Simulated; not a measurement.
# BeTe (F-43m): levels without and with spin-orbit coupling in Python

Wanted for BeTe (F-43m): the levels without and with spin-orbit coupling.

The COD entry's cell or inner coordinates are ideal or old and differ from later refinements, so a difference from it is no clean test against experiment.

All numbers are computed with an electronic-structure code, driven from Python. The levels of theory stand in the script.

**What is known from experiment.**

The cubic cell edge of zincblende BeTe is given as 5.627 Å, an experimental value quoted from earlier work [1], and as 5.626 Å in reference works [2, 3], one of which places it at room temperature [3]. Either serves to check a calculated lattice constant, though not at the level of the last digit. A compiled Be–Te bond length of 2.41 Å [4] is an old value, about 0.03 Å shorter than the cell edge implies, and the cell edge is the better reference.

Two experimental values of the absolute gap, 2.7 and 2.8 eV, are quoted from earlier work [1]. The gap is identified as indirect, with the conduction band minimum at X, on the strength of a band-structure calculation [1]. A calculation without spin-orbit coupling places the valence band maximum too low, and so overestimates this gap by roughly 0.3 eV relative to one that includes it.

Angle-resolved photoemission on a 100 nm film grown by molecular beam epitaxy on GaAs(100), with a Te-rich (2×1) surface, gives two energies relative to the valence band maximum. A peak near −1 eV is assigned, with the help of calculated spectra, to the split-off band close to Γ [1]; it approximates the spin-orbit splitting there. A non-dispersive peak at −5.5 eV is attributed to a high density of states near X in the lower valence bands [1], and is better compared with a density of states than with a single band energy.

Sources

[1] "The band structure of BeTe - a combined experimental and theoretical study" (1997, arXiv:cond-mat/9712266)
[2] a printed reference work, on cubic zinc sulfide structure type and related compounds
[3] a printed reference work, on general properties of tetrahedral semiconductors
[4] a printed reference work, on covalent radii and interatomic distances in crystals

The runs below aren't set against these values.

**1. The structure**

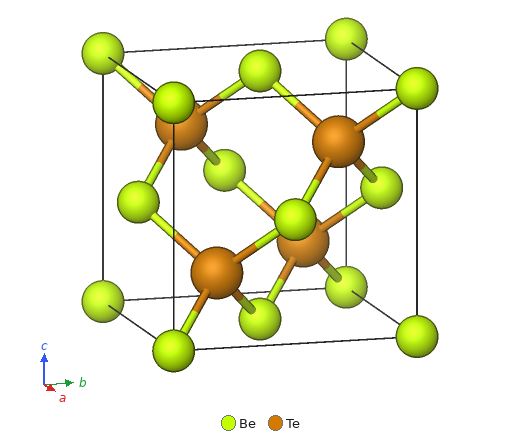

The structure that the script starts from, seen slightly off an axis (beryllium green, tellurium orange). The cell is the conventional one. Atoms on cell faces are repeated.

Input file POSCAR:

```text
BeTe
1.0
   0.00000000    2.77000000    2.77000000
   2.77000000    0.00000000    2.77000000
   2.77000000    2.77000000    0.00000000
Be Te
1 1
Direct
   0.00000000    0.00000000    0.00000000
   0.25000000    0.25000000    0.25000000
```

**2. Script**

soc_bete.py

```python
"""Levels of BeTe without and with spin-orbit coupling."""

import dft as az
from ase.io import read

atoms = read("POSCAR", format="vasp")
structure = az.Crystal.from_ase(atoms)

calc = structure.calculation().occupations("fixed").functional("lda").kpoints(6).basis(470).band_table()
for label, variant in (("scalar-relativistic", calc), ("spin-orbit", calc.spin(soc=True))):
    summary = variant.run().report
    zero = summary["band_edges_ev"][0] if summary.get("band_edges_ev") else summary["fermi_energy_ev"]
    near = [round(e - zero, 3) for e in summary["eigenvalues_ev"][0] if abs(e - zero) < 3]
    print(label)
    print("  band edges (eV):", [round(e, 3) for e in summary.get("band_edges_ev") or []] or "none reported")
    print("  levels at k =", summary["kpoints_frac"][0], "within 3 eV of the zero:", near)
```

**3. What the engine is handed**

The engine receives this input (first run):

```yaml
crystal:
  lattice:
    - [0.0, 2.77, 2.77]
    - [2.77, 0.0, 2.77]
    - [2.77, 2.77, 0.0]
  atoms:
    - { symbol: Be, position: [0.0, 0.0, 0.0] }
    - { symbol: Te, position: [0.25, 0.25, 0.25] }
basis:
  ecutwfc: 470.0
kpoints:
  mp_grid:
    grid: [6, 6, 6]
hamiltonian:
  xc: lda
scf:
  occupations:
    method: fixed
output:
  eigenvalues: true
```

**4. Running it**

Run with:

```sh
> python soc_bete.py
```

The program printed:

```text
scalar-relativistic
  band edges (eV): [7.825, 9.594]
  levels at k = [0.0, 0.0, 0.0] within 3 eV of the zero: [-0.0, -0.0, 0.0]
spin-orbit
  band edges (eV): [8.132, 9.595]
  levels at k = [0.0, 0.0, 0.0] within 3 eV of the zero: [-0.99, -0.99, -0.0, -0.0, -0.0, 0.0]
```

It took 7.2 s on 1 thread of Arm Neoverse V1, shared host; peak memory 0.53 GiB.

**5. What changed from run to run**

The engine's inputs for the other runs:

Run 2, against run 1:

```diff
@@ -15,0 +16,3 @@
+magnetization:
+  noncollinear: true
+  spin_orbit: true
```

Lines on the test bed's own set-up are left out of the output.

**6. What each run gave**

From the records of these 2 runs:

```tsv
run	spin-orbit	energy (eV/atom)	gap on the mesh (eV)	iterations in all	CPU time (s)
1	not set	-3458.0727	1.77	6	0.92
2	yes	-3459.3673	1.46	7	4.8
```

Totals under unlike functionals or potentials can't be compared directly.

**7. What came out**

| quantity | value |
| --- | --- |
| runs compared | 2 |
| gap on the mesh | 1.46 (with spin-orbit coupling) to 1.77 eV (without spin-orbit coupling) |

In words: The gap on the mesh runs from 1.46 eV (with spin-orbit coupling) to 1.77 eV (without spin-orbit coupling). In CPU time, run 2 (with spin-orbit coupling) cost about 5.3 times as much as run 1 (without spin-orbit coupling). Caveats:
- The computed bands are complete only to about 3.8 eV above the Fermi level.
- Of the deposited cell: the entry's cell lengths or inner coordinates differ somewhat from later room-temperature determinations.
- Levels are Kohn-Sham eigenvalues on this mesh.
- With spin-orbit coupling each level holds one electron and, with inversion or at time-reversal points, comes in pairs; a window in energy can cut a split set.
